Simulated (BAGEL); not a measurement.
**BH (SMILES [BH]), step by step**

We compute a single-point energy (HF/def2-TZVP), then a single-point energy (NEVPT2(2,2)/def2-TZVP), then a single-point energy (CASPT2(2,2)/def2-TZVP) of BH. 

The calculation is run with BAGEL 1.2.2.

1 further run of the same task is left out (set aside as unsound or not needed).

**Experimental background.**

The sharpest test is rotational. For ¹¹BH in its ground state, X¹Σ⁺ (v=0), the J=1–0 transition lies at 708309.211 MHz with hyperfine structure removed, uncertain by 9 kHz [5]. It was measured by millimetre-wave spectroscopy with fluorescence detection, in a supersonic beam made by photodissociating diborane in argon [5]. The frequency is close to 2B₀, not B₀ itself.

The same work gives ground-state ¹¹B constants: a quadrupole coupling eq₀Q of −6.43 ± 0.05 MHz and a nuclear spin-rotation constant of 0.410 ± 0.005 MHz [5]. Both test a calculation to about 1%.

Constants for the excited A¹Π (v=0) state come from fitting six components to the optical R(0) line [5] and are much coarser. The ¹¹B quadrupole couplings are eq₀Q = 30 ± 6 MHz and eq₂Q = −27 ± 6 MHz [5], good only for a rough comparison, and the sign and size of eq₂Q depend on the convention used to define it. The nuclear spin–electron orbital constants are 108 ± 11 MHz for ¹¹B and 36 ± 5 MHz for ¹H [5].

Reference works give a bond length of 1.232 Å [4] or 1.233 Å [6], and a harmonic frequency ωₑ of 2366.9 cm⁻¹ [4]. The latter compares directly with a computed harmonic frequency, not with an observed fundamental.

The compiled thermochemistry is looser. The standard enthalpy of formation of the gas is given as 443 ± 8 kJ/mol [1]; an older figure is 449.61 kJ/mol at 298 K [2, 3], with 446.4 kJ/mol at 0 K [3]. The older 298 K figure falls within the uncertainty of the first, so these values cannot separate methods that differ by a few kJ/mol.

The compiled bond enthalpy at 298 K is 79 ± 1 kcal/mol [7], and the atomization energy is 79.1 kcal/mol [8]. Both are old and appear low, since later work gives about 82 kcal/mol.

Zero-point motion, absent from a static calculation, lowers the dissociation energy by roughly 3 kcal/mol and the rotational frequency by roughly 2%.

Sources

[1] a printed reference work, on thermochemical and electrochemical data tables
[2] a printed reference work, on thermochemical data of aluminium and boron compounds
[3] a printed reference work, on gas-phase heats of formation of small molecules
[4] a printed reference work, on ab initio calculations of small molecule properties
[5] "Vibrational branching ratios and hyperfine structure of $^{11}$BH and its suitability for laser cooling" (2014, arXiv:1404.6174)
[6] a printed reference work, on bond force constants and lengths of diatomic molecules
[7] a printed reference work, on ionic radii and diatomic bond strengths tables
[8] a printed reference work, on bond energies and atomization of binary compounds

The runs below aren't set against these values.

## (1) The structure to begin with

BH: 2 atoms, total charge 0, spin state singlet. SMILES: `[BH]`. The bond length is the one measured for the parent species.

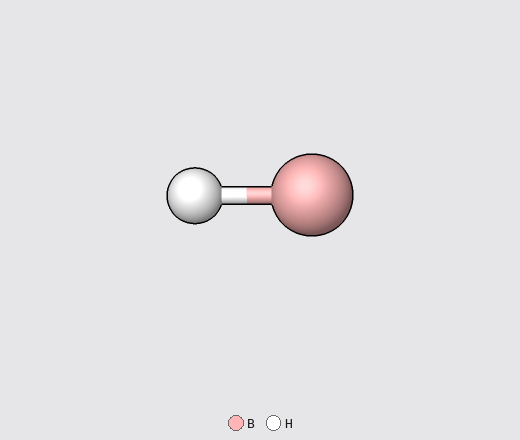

The structure, seen from a chosen angle (boron pink, hydrogen white).

## (2) A single-point energy at HF/def2-TZVP (density fitting with svp-jkfit) (run 1)

Contents of job.json:

```json
{ "bagel" : [

{
  "title" : "molecule",
  "basis" : "def2-tzvp.json",
  "df_basis" : "svp-jkfit",
  "angstrom" : false,
  "geometry" : [
    { "atom" : "B", "xyz" : [     0.00000000,     0.00000000,     0.00000000 ] },
    { "atom" : "H", "xyz" : [     0.00000000,     0.00000000,     2.32889848 ] }
  ]
},

{ "title" : "hf" },

{ "title" : "print", "file" : "orbitals.molden", "orbitals" : true }

]}
```

The basis set def2-TZVP is read from a file made from the Basis Set Exchange's data (not shown).

Launch:

```sh
BAGEL_NUM_THREADS=1 BAGEL job.json > job.out
```

The program printed:

```text
* using 1 threads per process

  ===============================================================
  ===============================================================

  *** Geometry ***

  { "atom" : "B", "xyz" : [      0.000000,      0.000000,      0.000000 ] },
  { "atom" : "H", "xyz" : [      0.000000,      0.000000,      2.328898 ] },

  Number of auxiliary basis functions:       93

  Since a DF basis is specified, we compute 2- and 3-index integrals:
    o Being stored without compression. Storage requirement is 0.001 GB

  Number of basis functions:       37
  Number of electrons      :        6

    * METHOD: MOLECULE                             0.02

  *** RHF ***

  === Nuclear Repulsion ===
     2.1469377231

      * DIIS with orbital gradients will be used.

  === RHF iteration (def2-tzvp.json) ===
      0        -25.10934385          0.01213010           0.00
      1        -25.12775034          0.00338997           0.00
      2        -25.13010424          0.00072947           0.00
      3        -25.13027848          0.00013004           0.00
      4        -25.13028710          0.00001477           0.00
      5        -25.13028721          0.00000254           0.00
      6        -25.13028721          0.00000026           0.00
      7        -25.13028721          0.00000004           0.00
      8        -25.13028721          0.00000001           0.00
    * SCF iteration converged.

    * Permanent dipole moment:
           (   -0.000000,     0.000000,    -0.692390) a.u.

    * METHOD: HF                                   0.03

    * METHOD: PRINT                                0.00

  ===============================================================
```

It took 0.22 s on 1 thread of Arm Neoverse V1, shared host.

## (3) A single-point energy at NEVPT2(2,2)/def2-TZVP (density fitting with svp-jkfit) (run 2)

Contents of input.json:

```json
{ "bagel" : [

{
  "title" : "molecule",
  "basis" : "def2-tzvp.json",
  "df_basis" : "svp-jkfit",
  "angstrom" : "false",
  "geometry" : [
    { "atom" : "B", "xyz" : [     0.00000000,     0.00000000,     0.00000000 ] },
    { "atom" : "H", "xyz" : [     0.00000000,     0.00000000,     2.32889848 ] }
  ]
},

{ "title" : "hf" },

{
  "title" : "nevpt2",
  "nstate" : 1,
  "nact" : 2,
  "nclosed" : 2,
  "nspin" : 0,
  "active" : [2, 8],
  "maxiter" : 200,
  "natocc" : "true",
  "ncore" : 1
},

{ "title" : "print", "file" : "orbitals.molden", "orbitals" : "true" }

]}
```

The basis set def2-TZVP is read from a file made from the Basis Set Exchange's data (not shown).

Launch:

```sh
BAGEL_NUM_THREADS=1 BAGEL input.json > input.out
```

The program printed:

```text
* using 1 threads per process

  ===============================================================
  ===============================================================

  *** Geometry ***

  { "atom" : "B", "xyz" : [      0.000000,      0.000000,      0.000000 ] },
  { "atom" : "H", "xyz" : [      0.000000,      0.000000,      2.328898 ] },

  Number of auxiliary basis functions:       93

  Since a DF basis is specified, we compute 2- and 3-index integrals:
    o Being stored without compression. Storage requirement is 0.001 GB

  Number of basis functions:       37
  Number of electrons      :        6

    * METHOD: MOLECULE                             0.01

  *** RHF ***

  === Nuclear Repulsion ===
     2.1469377231

      * DIIS with orbital gradients will be used.

  === RHF iteration (def2-tzvp.json) ===
      0        -25.10934385          0.01213010           0.00
      1        -25.12775034          0.00338997           0.00
      2        -25.13010424          0.00072947           0.00
      3        -25.13027848          0.00013004           0.00
      4        -25.13028710          0.00001477           0.00
      5        -25.13028721          0.00000254           0.00
      6        -25.13028721          0.00000026           0.00
      7        -25.13028721          0.00000004           0.00
      8        -25.13028721          0.00000001           0.00
    * SCF iteration converged.

    * Permanent dipole moment:
           (   -0.000000,     0.000000,    -0.692390) a.u.

    * METHOD: HF                                   0.03

    * freezing 1 orbital
  ---------------------------
      CASSCF calculation
  ---------------------------

    ==== Active orbitals : =====
         Orbital 2
         Orbital 8
    ============================

    * nstate   :      1
    * nclosed  :      2
    * nact     :      2
    * nvirt    :     33
  === CASSCF iteration (def2-tzvp.json) ===

    * Using the second-order algorithm

      0  0       -25.13093077     4.44e-04      0.00

      1  0       -25.14250355     3.40e-03      0.01

      2  0       -25.14512154     1.24e-03      0.01

      3  0       -25.14521454     1.77e-04      0.01

      4  0       -25.14521732     3.87e-05      0.01

      5  0       -25.14521740     8.26e-06      0.01

      6  0       -25.14521740     1.81e-06      0.01

      7  0       -25.14521740     4.04e-07      0.01

      8  0       -25.14521740     9.09e-08      0.01

      9  0       -25.14521740     2.04e-08      0.01

     10  0       -25.14521740     4.61e-09      0.01

    * Second-order optimization converged. *

     guess   0:   closed 1.                   open ..

  === FCI iteration ===

      0  0       -25.13007342     7.68e-02      0.00
      1  0       -25.14521740     1.64e-05      0.00
      2  0 *     -25.14521740     3.72e-16      0.00

     * ci vector, state   0, <S^2> = 0.0000
       2.     0.9951783227
       .2    -0.0980821393

  === DF-NEVPT2 calculation ===

    * 3-index integral transformation done
    * assembly done

      NEVPT2 correlation energy:   -0.0553962693      0.01

          (+0)     -0.0270906807
          (+0)'    -0.0036851745
          (+1)     -0.0005184701
          (+1)'    -0.0000000000
          (+2)     -0.0001570559
          (-1)     -0.0119943141
          (-1)'     0.0000000000
          (-2)     -0.0119505741

      NEVPT2 total energy:        -25.2006136717

    * METHOD: NEVPT2                               0.09

    * METHOD: PRINT                                0.00

  ===============================================================
```

Run time: 0.3 s. Hardware: 1 thread of Arm Neoverse V1, shared host.

## (4) The energy at CASPT2(2,2)/def2-TZVP (density fitting with svp-jkfit) (run 3)

Contents of input.json:

```json
{ "bagel": [

{
  "title": "molecule",
  "basis": "def2-tzvp.json",
  "df_basis": "svp-jkfit",
  "angstrom": false,
  "geometry": [
    { "atom": "B", "xyz": [  0.00000000,  0.00000000,  0.00000000 ] },
    { "atom": "H", "xyz": [  0.00000000,  0.00000000,  2.32889848 ] }
  ]
},
{ "title": "hf" },
{ "title": "casscf", "nstate": 1, "nact": 2, "nclosed": 2, "active": [2, 8], "maxiter": 200, "natocc": true },
{ "title": "print", "file": "orbitals.molden", "orbitals": true },
{ "title": "smith", "method": "caspt2", "ms": true, "xms": true, "sssr": true, "shift": 0.2, "shift_imag": true, "ncore": 1 }

]}
```

The basis set def2-TZVP is read from a file made from the Basis Set Exchange's data (not shown).

Launch:

```sh
BAGEL_NUM_THREADS=1 BAGEL input.json > input.out
```

The program printed:

```text
* using 1 threads per process

  ===============================================================
  ===============================================================

  *** Geometry ***

  { "atom" : "B", "xyz" : [      0.000000,      0.000000,      0.000000 ] },
  { "atom" : "H", "xyz" : [      0.000000,      0.000000,      2.328898 ] },

  Number of auxiliary basis functions:       93

  Since a DF basis is specified, we compute 2- and 3-index integrals:
    o Being stored without compression. Storage requirement is 0.001 GB

  Number of basis functions:       37
  Number of electrons      :        6

    * METHOD: MOLECULE                             0.02

  *** RHF ***

  === Nuclear Repulsion ===
     2.1469377231

      * DIIS with orbital gradients will be used.

[... 6 lines left out ...]
    * SCF iteration converged.
[... 1 line left out ...]
    * Permanent dipole moment:
[... 27 lines left out ...]
    * Second-order optimization converged. *
[... 9 lines left out ...]
     * ci vector, state   0, <S^2> = 0.0000
[... 16 lines left out ...]
    * Zeroth order energy : state  0       -1.0668632060
[... 4 lines left out ...]
       #      aibj      arbs      arbi      airj      risj      airs      arst      rist         Etot      error   time
[... 2 lines left out ...]
       0  -0.02660  -0.01409  -0.01167  -0.00068  -0.00025  -0.00321  -0.00000  -0.00000   -0.0565101  0.0045943   0.01
       1  -0.02717  -0.01425  -0.01181  -0.00075  -0.00030  -0.00339  -0.00000  -0.00000   -0.0576782  0.0010269   0.01
       2  -0.02720  -0.01426  -0.01180  -0.00076  -0.00030  -0.00341  -0.00000  -0.00000   -0.0577401  0.0003000   0.01
       3  -0.02720  -0.01426  -0.01180  -0.00076  -0.00031  -0.00342   0.00000  -0.00000   -0.0577441  0.0000796   0.01
       4  -0.02720  -0.01426  -0.01180  -0.00076  -0.00031  -0.00342   0.00000  -0.00000   -0.0577445  0.0000182   0.01
       5  -0.02720  -0.01426  -0.01180  -0.00076  -0.00031  -0.00342  -0.00000  -0.00000   -0.0577445  0.0000037   0.01
       6  -0.02720  -0.01426  -0.01180  -0.00076  -0.00031  -0.00342   0.00000   0.00000   -0.0577445  0.0000009   0.01

      ------------------------------------------------------------------------------------------------------------------

    * CASPT2 energy : state  0      -25.2037176231
        w/o shift correction        -25.2029618914
        reference weight              0.9709649803

    * METHOD: SMITH                                0.07

  ===============================================================
```

It took 0.36 s on 1 thread of Arm Neoverse V1, shared host.

## (5) What came out

| quantity | value |
| --- | --- |
| run 1, HF/def2-TZVP: total energy | -25.13029 Eh |
| run 1, HF/def2-TZVP: dipole moment | 1.76 D |
| run 1, HF/def2-TZVP: HOMO energy | -9.47 eV |
| run 1, HF/def2-TZVP: LUMO energy | 1.19 eV |
| run 1, HF/def2-TZVP: HOMO–LUMO gap | 10.66 eV |
| run 2, NEVPT2(2,2)/def2-TZVP: total energy | -25.20061 Eh |
| run 3, CASPT2(2,2)/def2-TZVP: total energy | -25.20372 Eh |
